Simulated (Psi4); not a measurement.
**NO2 (nitrogen dioxide), run twice**

Wanted: the energy of NO2 (nitrogen dioxide), UMP2/cc-pVTZ.

The calculation is run with Psi4 1.11.

2 further runs of the same task are left out: 1 that didn't finish, 1 set aside as unsound or not needed.

**Experimental background.**

Nitrogen dioxide is a bent molecule. In the gas phase, a compiled structure gives an N–O bond length of 1.188 ± 0.005 Å and an O–N–O angle of 134.10 ± 0.25° [4].

Its compiled enthalpy of formation from the elements, for the ideal gas at 0 K, is 8.59 ± 0.2 kcal/mol [1]. At 298 K, reference works give 34.23 ± 0.5 kJ/mol [2] and 7.93 kcal/mol [3]. The second of these is about 33 kJ/mol, so the two differ by roughly 1 kJ/mol, more than the uncertainty attached to the first. The molar heat capacity of the gas at constant volume is listed as 6.9 cal/(mol K) at room temperature [8].

The first adiabatic ionisation energy is 9.586 ± 0.002 eV [6] and the electron affinity 2.273 eV [7], both compiled values. The gas-phase proton affinity is tabulated as 591.0 kJ/mol [5]. For the oxygen 1s level, a compilation of gas-phase photoelectron data gives a binding energy of 541.3 eV [11].

The permanent electric dipole moment is listed as 0.316 × 10⁻¹⁸ esu cm, and the mean polarisability volume as 30.2 × 10⁻²⁵ cm³ [9].

In the near infrared, the ν₁+3ν₃ combination band of the main isotopologue, ¹⁶O¹⁴N¹⁶O, is centred at 5984.7 cm⁻¹, a value quoted from earlier work [10]. The same band of ¹⁸O¹⁴N¹⁸O was first observed at 5854 cm⁻¹, with a Fourier-transform spectrometer coupled to an optical cavity that lengthens the absorption path [10]. That measurement was made at room temperature on a gas mixture at a total pressure of 8.2 mbar, prepared by oxygen exchange between NO₂ and H₂¹⁸O [10]. Replacing both oxygen atoms thus lowers the band centre by about 131 cm⁻¹. Because of anharmonicity, both centres lie below the corresponding sums of harmonic wavenumbers.

Sources

[1] a printed reference work, on enthalpies of formation of small gas molecules
[2] a printed reference work, on thermodynamic properties of minerals and nitrogen compounds
[3] a printed reference work, on thermochemical properties of nickel, niobium and nitrogen compounds
[4] a printed reference work, on bond lengths and angles of inorganic molecules
[5] a printed reference work, on gas-phase proton affinities and ionisation energies
[6] a printed reference work, on ionisation energies of gas-phase atoms and small molecules
[7] a printed reference work, on electron affinities and ionization of atoms and molecules
[8] a printed reference work, on kinetic theory and specific heats of gases
[9] a printed reference work, on physical properties of adsorbate gases and vapors
[10] "Experimental observation of the ν1+3ν3 combination bands of 16O14N18O and 18O14N18O in the near infrared spectral region" (2024, doi:10.1016/j.heliyon.2024.e24853)
[11] a printed reference work, on core-level binding energies from photoelectron spectroscopy

This is context; the session makes no direct comparison.

**1. The structure to begin with**

NO2: 3 atoms, total charge 0, spin state doublet. As SMILES, `[O]N=O`. One bond was lengthened or shortened from a relaxed shape.

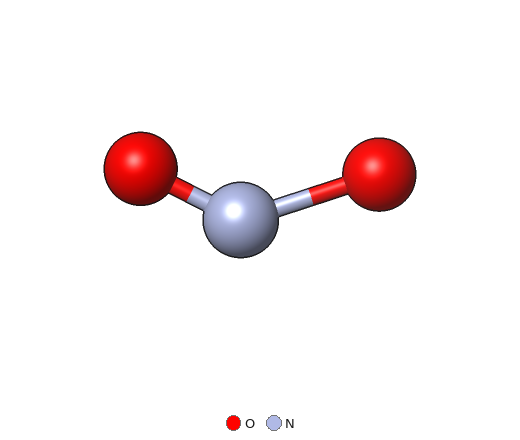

Viewed from a chosen angle; oxygen red, nitrogen light blue.

**2. First attempt**

Input file calc.py:

```python
import psi4

psi4.set_memory('2200 MB')
psi4.set_num_threads(1)
psi4.core.set_output_file('no2.out', False)

geom = psi4.geometry("""
0 2
O      0.113421    -1.412283    -0.086720
N     -0.361809    -0.339203    -0.233230
O      0.055690     1.091300     0.145270
units angstrom
symmetry c1
""")

psi4.set_options({
    'basis': 'cc-pVTZ',
    'reference': 'uhf',
    'puream': True,
    'e_convergence': 1e-09,
    'd_convergence': 1e-08,
    'scf_type': 'pk',
    'num_frozen_docc': 3,
    'mp2_type': 'conv',
    'maxiter': 100,
})

e_tot, wfn = psi4.energy("mp2", molecule=geom, return_wfn=True)
print('E =', round(e_tot, 9))
```

Run with:

```
$ python calc.py
```

no2.out:

```text
=> Loading Basis Set <=

    Name: CC-PVTZ
    Role: ORBITAL
    Keyword: BASIS

         ---------------------------------------------------------
                                   SCF
                              UHF Reference
                        1 Threads,   2098 MiB Core
         ---------------------------------------------------------

  ==> Geometry <==

    Molecular point group: c1
    Full point group: Cs

    Geometry (in Angstrom), charge = 0, multiplicity = 2:

       Center              X                  Y                   Z               Mass
    ------------   -----------------  -----------------  -----------------  -----------------
         O            0.127331671236    -1.202479258167     0.000000000000    15.994914619570
         N           -0.359989038112    -0.124829989787    -0.000000000000    14.003074004430
         O            0.187828069305     1.311764216951     0.000000000000    15.994914619570

  Running in c1 symmetry.

  Rotational constants: A =      6.62329  B =      0.33079  C =      0.31505 [cm^-1]
  Rotational constants: A = 198561.35713  B =   9916.75918  C =   9445.04486 [MHz]
  Nuclear repulsion =   57.796282801768868

  Charge       = 0
  Multiplicity = 2
  Electrons    = 23
  Nalpha       = 12
  Nbeta        = 11

  ==> Algorithm <==

  SCF Algorithm Type is PK.
  DIIS enabled.
  MOM disabled.
  Fractional occupation disabled.
  Guess Type is SAD.
  Energy threshold   = 1.00e-09
  Density threshold  = 1.00e-08
  Integral threshold = 1.00e-12

  ==> Primary Basis <==

  Basis Set: CC-PVTZ
    Blend: CC-PVTZ
    Number of shells: 30
    Number of basis functions: 90
    Number of Cartesian functions: 105
    Spherical Harmonics?: true
    Max angular momentum: 3

  ==> Integral Setup <==

  Using in-core PK algorithm.
   Calculation information:
      Number of atoms:                   3
      Number of AO shells:              30
      Number of primitives:             78
      Number of atomic orbitals:       105
      Number of basis functions:        90

      Integral cutoff                 1.00e-12
      Number of threads:                 1

  Performing in-core PK
  Using 16773120 doubles for integral storage.
  We computed 107695 shell quartets total.
  Whereas there are 108345 unique shell quartets.

  ==> DiskJK: Disk-Based J/K Matrices <==

    J tasked:                  Yes
    K tasked:                  Yes
    wK tasked:                  No
    Memory [MiB]:             1573
    Schwarz Cutoff:          1E-12

  Minimum eigenvalue in the overlap matrix is 2.8245246183E-03.
  Reciprocal condition number of the overlap matrix is 6.9204463415E-04.
    Using symmetric orthogonalization.

  ==> Pre-Iterations <==

  SCF Guess: Superposition of Atomic Densities via on-the-fly atomic UHF (no occupation information).

   -------------------------
    Irrep   Nso     Nmo
   -------------------------
     A         90      90
   -------------------------
    Total      90      90
   -------------------------

  ==> Iterations <==

                        Total Energy        Delta E     RMS |[F,P]|

   @UHF iter SAD:  -202.80129129124865   -2.02801e+02   0.00000e+00
   @UHF iter   1:  -203.80095965106705   -9.99668e-01   7.46209e-03 ADIIS/DIIS
   @UHF iter   2:  -203.65309726622067    1.47862e-01   1.06546e-02 ADIIS/DIIS
   @UHF iter   3:  -204.01029387690804   -3.57197e-01   1.40948e-03 ADIIS/DIIS
   @UHF iter   4:  -204.02205957965000   -1.17657e-02   1.07198e-03 ADIIS/DIIS
   @UHF iter   5:  -204.03028236915694   -8.22279e-03   4.68962e-04 ADIIS/DIIS
   @UHF iter   6:  -204.03514149008856   -4.85912e-03   2.90677e-04 ADIIS/DIIS
   @UHF iter   7:  -204.03740288629029   -2.26140e-03   2.16155e-04 ADIIS/DIIS
   @UHF iter   8:  -204.03869043818298   -1.28755e-03   1.78424e-04 ADIIS/DIIS
   @UHF iter   9:  -204.04008805699209   -1.39762e-03   1.41141e-04 ADIIS/DIIS
[... 81 lines of further cycles ...]
   @UHF iter  91:  -204.04349808952128   -3.34189e-05   2.04996e-05 DIIS
   @UHF iter  92:  -204.04353180219834   -3.37127e-05   1.90443e-05 DIIS
   @UHF iter  93:  -204.04350402558384    2.77766e-05   1.93228e-05 DIIS
   @UHF iter  94:  -204.04355337932645   -4.93537e-05   1.82526e-05 DIIS
   @UHF iter  95:  -204.04354529092041    8.08841e-06   1.66786e-05 DIIS
   @UHF iter  96:  -204.04353447535172    1.08156e-05   1.68472e-05 DIIS
   @UHF iter  97:  -204.04353565934025   -1.18399e-06   1.59158e-05 DIIS
   @UHF iter  98:  -204.04353642691473   -7.67574e-07   1.72681e-05 DIIS
   @UHF iter  99:  -204.04353604589662    3.81018e-07   1.73480e-05 DIIS
   @UHF iter 100:  -204.04359659294565   -6.05470e-05   2.17249e-05 DIIS

PsiException: Could not converge SCF iterations in 100 iterations.

  Failed to converge.
```

On the terminal:

```text
psi4.driver.p4util.exceptions.SCFConvergenceError: Could not converge SCF iterations in 100 iterations.
```

Wall time 11 s (1 thread of Intel Xeon Platinum 8259CL at 2.50GHz (Skylake/Cascade Lake), shared host); peak memory 0.34 GiB.

**3. What went wrong**

The run stopped without converging.

The telling line is `psi4.driver.p4util.exceptions.SCFConvergenceError: Could not converge SCF iterations in 100 iterations.`. The sound input adds `'soscf': True,`, `'soscf_start_convergence': 0.001,`. These settings are changed for another try; the log doesn't prove which change is needed.

**4. Second attempt**

Changes to calc.py since step 2:

```diff
@@ -25,2 +25,4 @@
     'maxiter': 100,
+    'soscf': True,
+    'soscf_start_convergence': 0.001,
 })
```

Run with:

```
$ python calc.py
```

no2.out:

```text
[...]
  Running in c1 symmetry.
[...]
  Nuclear repulsion =   57.796282801768868
[...]
  Multiplicity = 2
[...]
  Nalpha       = 12
  Nbeta        = 11
[...]
    Number of basis functions: 90
[...]
   @UHF iter   1:  -203.80095965106705   -9.99668e-01   7.46209e-03 DIIS/ADIIS
[...]
   @UHF iter  42:  -204.04568067917214   -1.56319e-12   9.78336e-09 SOSCF, nmicro=conv
[...]
   @S^2 Observed:                1.077113735E+00
[...]
    Orbital Energies [Eh]
    ---------------------
    Alpha Occupied:
       1A    -20.722977     2A    -20.672853     3A    -15.833372
       4A     -1.621380     5A     -1.363591     6A     -0.982052
       7A     -0.779043     8A     -0.766946     9A     -0.697372
      10A     -0.611698    11A     -0.547369    12A     -0.474829
    Alpha Virtual:
      13A      0.061717    14A      0.181775    15A      0.395709
      16A      0.567643    17A      0.577771    18A      0.613967
      19A      0.664490    20A      0.743946    21A      0.755407
      22A      0.794084    23A      0.799180    24A      0.848092
      25A      0.854441    26A      1.111244    27A      1.122384
[...]
  @UHF Final Energy:  -204.04568067917214
   => Energetics <=
    Nuclear Repulsion Energy =             57.7962828017688679
    One-Electron Energy =                -394.4236579452834803
    Two-Electron Energy =                 132.5816944643424620
    Total Energy =                       -204.0456806791721363
  UHF NO Occupations:
  HONO-2 :   10  A 1.9264931
  HONO-1 :   11  A 1.9085700
[...]
 Multipole Moments:
 ------------------------------------------------------------------------------------
     Multipole            Electronic (a.u.)      Nuclear  (a.u.)        Total (a.u.)
 ------------------------------------------------------------------------------------
 L = 1.  Multiply by 2.5417464519 to convert [e a0] to [Debye]
 Dipole X            :         -0.0366487            0.0025599           -0.0340888
 Dipole Y            :         -0.3950096            0.0008877           -0.3941220
 Dipole Z            :         -0.0000000            0.0000000           -0.0000000
 Magnitude           :                                                    0.3955934
[...]
	SCS-MP2 Total Energy (a.u.)        :  -204.64667419402730
	SOS-MP2 Total Energy (a.u.)        :  -204.59239807318136
	SCSN-MP2 Total Energy (a.u.)       :  -204.33225859723868
[...]
	SOS-PI-MP2 Total Energy (a.u.)     :  -204.68351763884954
[...]
	MP2 Total Energy (a.u.)            :  -204.66410687005094
[...]
```

On the terminal:

```text
E = -204.66410687
```

Run time: 46 s. Hardware: 1 thread of Intel Xeon Platinum 8259CL at 2.50GHz (Skylake/Cascade Lake), shared host; peak memory 0.47 GiB.

**5. What came out**

At UMP2/cc-pVTZ:

| quantity | value |
| --- | --- |
| total energy | -204.66411 Eh |
| HOMO energy (Hartree–Fock orbitals) (highest over α and β) | -12.92 eV |
| LUMO energy (Hartree–Fock orbitals) (lowest over α and β) | 1.68 eV |
| correlation energy (3 core orbitals frozen) | -618.4 mEh |
| ⟨S²⟩ of the reference determinant | 1.077 |

⟨S²⟩ is 1.08 where a pure doublet has 0.75: the reference is spin-contaminated.
